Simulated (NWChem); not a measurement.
**CaF (SMILES [F][Ca]) at UB3LYP/def2-TZVPP**

What is the vertical ionisation energy of CaF at UB3LYP/def2-TZVPP? 

The calculation is run with NWChem 7.3.0.

1 further run of the same task is left out (it didn't finish). Runs told in other sessions of the task aren't counted.

**What is known from experiment.**

CaF is a diatomic radical with a ²Σ⁺ ground state. Millimetre and submillimetre absorption by the gas, made by reacting metal vapour with fluorine atoms, gives a compiled rotational constant B₀ of 10.2675 GHz for the main isotopologue [7]. This constant includes zero-point vibration; the equilibrium constant is larger by roughly 0.04 GHz. A compiled equilibrium bond length of 1.967 Å from ultraviolet spectroscopy [4] is too long, by roughly 0.015 Å, to agree with this rotational constant.

Compiled energies for separation into Ca and F are 125 kcal/mol [6] and 127 kcal/mol [5]. Zero-point energy places the dissociation energy at 0 K roughly 0.8 kcal/mol below the depth of the potential well. The compiled enthalpy of formation of the gas is −65.0 kcal/mol at 298.15 K and −64.76 kcal/mol at 0 K [1].

The compiled electronic g-values, expressed as differences from 2, are (20 ± 5) × 10⁻⁴ parallel to the axis and (0 ± 10) × 10⁻⁴ perpendicular to it [3]; they probably come from molecules isolated in a solid matrix, not from the free gas. Because the reference is 2, the parallel value agrees with that of the free electron.

In the lowest level of A ²Π₁/₂ (v′ = 0), the ¹⁹F hyperfine interval between F = 1 and F = 0 is 4.8 ± 1.1 MHz, obtained by fitting a model to laser-induced fluorescence measured over a range of intensities in a pulsed supersonic beam [2].

Sources

[1] a printed reference work, on thermochemical properties of cadmium and calcium compounds
[2] "Lifetime of the A(v'=0) state and Franck-Condon factor of the A-X(0-0) transition of CaF measured by the saturation of laser-induced fluorescence" (2008, arXiv:0809.1150)
[3] a printed reference work, on relativistic calculation of molecular electronic g-tensors
[4] a printed reference work, on gas-phase structures of small inorganic molecules
[5] a printed reference work, on bond energies and atomization of binary compounds
[6] a printed reference work, on flame atomization and dissociation of metal compounds
[7] a printed reference work, on millimeter-wave rotational spectroscopy of metal-containing small molecules

The runs below aren't set against these values.

## (1) The structure to begin with

CaF: 2 atoms, total charge 0, spin state doublet. SMILES: `[F][Ca]`. Geometry: relaxed at PBE0-D4/def2-TZVP.

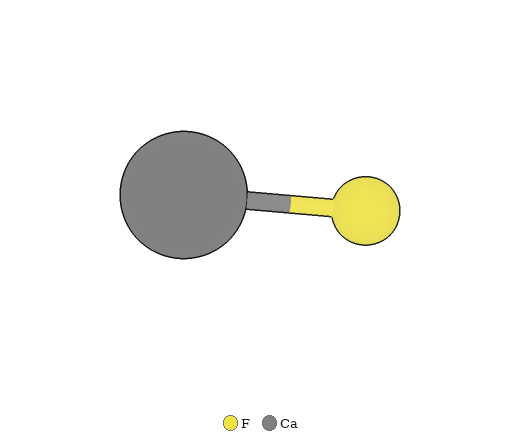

The structure, seen from a chosen angle (fluorine yellow, calcium grey).

## (2) Energy and gradient at UB3LYP/def2-TZVPP

The input, run.nw:

```
start run
memory 2200 mb
charge 0

geometry units atomic noautosym nocenter noautoz
F    0.00000000   0.00000000  -0.09138716
Ca   0.00000000   0.00000000   3.59295518
end

basis spherical bse
* library def2-TZVPP
end

dft
xc b3lyp
mult 2
grid xfine
convergence energy 1e-08
maxiter 100
mulliken
end

task dft gradient
```

Launch:

```sh
$ nwchem run.nw > run.out
```

The program printed:

```text
[...]
          Wavefunction type:  spin polarized.
          No. of atoms     :     2
          No. of electrons :    29
[...]
          Charge           :     0
          Spin multiplicity:     2
[...]
          AO basis - number of functions:    67
[...]
              XC Information
              --------------
                         B3LYP Method XC Potential
                     Hartree-Fock (Exact) Exchange  0.200
                        Slater Exchange Functional  0.800 local
                    Becke 1988 Exchange Functional  0.720 non-local
              Lee-Yang-Parr Correlation Functional  0.810
                  VWN I RPA Correlation Functional  0.190 local
[...]
 d= 0,ls=0.0,diis     1   -777.4297957904 -8.26D+02  1.29D-02  2.51D-01     2.3
[...]
 d= 0,ls=0.0,diis    10   -777.5500813954 -3.50D-09  1.49D-06  1.77D-09    17.8
[...]
         Total DFT energy =     -777.550081395379
      One electron energy =    -1165.852022970687
           Coulomb energy =      386.108146344133
    Exchange-Corr. energy =      -46.661599677649
 Nuclear repulsion energy =       48.855394908824
[...]
      Total Density - Mulliken Population Analysis
     ---------------------------------------------
    Atom       Charge   Shell Charges
 -----------   ------   -------------------------------------------------------
    1 F    9     9.62   0.77  1.20  0.62  0.94  0.45  2.28  2.09  1.27  0.00  0.00  0.00
    2 Ca  20    19.38   2.00  2.00  1.18  0.79  0.55  0.36  5.98  4.72  1.29  0.15  0.04  0.06  0.19  0.07
[...]
      <S2> =      0.7501 (Exact =     0.7500)
[...]
  wavefunction    = open shell
                         DFT ENERGY GRADIENTS
    atom               coordinates                        gradient
                 x          y          z           x          y          z
   1 F       0.000000   0.000000  -0.091387   -0.000000  -0.000000   0.003718
   2 Ca      0.000000   0.000000   3.592955    0.000000   0.000000  -0.003718
[...]
```

Wall time 23 s (1 thread of Intel Xeon Platinum 8259CL at 2.50GHz (Skylake/Cascade Lake), shared host); peak memory 0.12 GiB.

## (3) The singlet cation: the energy at B3LYP/def2-TZVPP

The input, struct.xyz:

```xyz
2
CaF
F      0.000000     0.000000    -0.048360
Ca     0.000000     0.000000     1.901310
```

The input, run.py:

```python
from ase.io import read
from ase.calculators.nwchem import NWChem

system = read('struct.xyz')

calc = NWChem(
    label='struct',
    theory='dft',
    memory='2200 mb',
    basis='def2-TZVPP',
    basispar='spherical bse',
    charge=1,
    dft={'xc': 'b3lyp', 'mult': '1', 'grid': 'xfine', 'convergence': 'energy 1e-08', 'iterations': '100', 'mulliken': None},
    task='energy',
)
system.calc = calc

e = system.get_potential_energy()
print(f"E = {e:.6f} eV")
print("dipole (e A):", system.get_dipole_moment().round(4))
```

Launch:

```sh
$ export ASE_NWCHEM_COMMAND="nwchem PREFIX.nwi > PREFIX.nwo"
$ python run.py
```

The program printed:

```text
E = -21152.211376 eV
dipole (e A): [0.     0.     3.0984]
```

The calculator wrote struct.nwi:

```
title "struct"

permanent_dir struct

scratch_dir struct

start struct

geometry units angstrom nocenter noautosym noautoz
  F  0.0000000000000000e+00 0.0000000000000000e+00 -4.8360000000000000e-02
  Ca 0.0000000000000000e+00 0.0000000000000000e+00 1.9013100000000001e+00
end

charge 1

memory 2200 mb

basis spherical bse noprint
   * library def2-TZVPP
end

dft
  xc b3lyp
  mult 1
  grid xfine
  convergence energy 1e-08
  iterations 100
  mulliken
end

task dft energy
```

struct.nwo, cut to the lines that bear on the results:

```text
[...]
      One electron energy =    -1159.130888456893
[... 1 line left out ...]
    Exchange-Corr. energy =      -46.496329974154
[... 6 lines left out ...]
                       DFT Final Molecular Orbital Analysis
[... 469 lines left out ...]
      Total Density - Mulliken Population Analysis
     ---------------------------------------------
    Atom       Charge   Shell Charges
 -----------   ------   -------------------------------------------------------
    1 F    9     9.55   0.77  1.20  0.62  0.95  0.44  2.27  2.09  1.20  0.00  0.01  0.00
    2 Ca  20    18.45   2.00  2.00  1.16  0.82  0.05 -0.01  5.98  4.73  1.28  0.06  0.00  0.07  0.23  0.06
[...]
```

Wall time 37 s (1 thread of Intel Xeon Platinum 8259CL at 2.50GHz (Skylake/Cascade Lake), shared host); peak memory 0.12 GiB.

## (4) What came out

At UB3LYP/def2-TZVPP:

```
                                          quantity          value
                         doublet CaF: total energy  -777.55008 Eh
                        doublet CaF: dipole moment         3.22 D
   doublet CaF: HOMO energy (highest over α and β)       -4.10 eV
    doublet CaF: LUMO energy (lowest over α and β)       -2.39 eV
                                 doublet CaF: ⟨S²⟩          0.750
             doublet CaF: largest force on an atom     0.191 eV/Å
                      singlet cation: total energy  -777.32944 Eh
                       singlet cation: HOMO energy      -14.45 eV
                       singlet cation: LUMO energy       -7.80 eV
                     singlet cation: HOMO–LUMO gap        6.66 eV
vertical ionisation energy (to the singlet cation)       6.004 eV
```

In words: The vertical ionisation energy comes to 6.00 eV (138 kcal/mol).
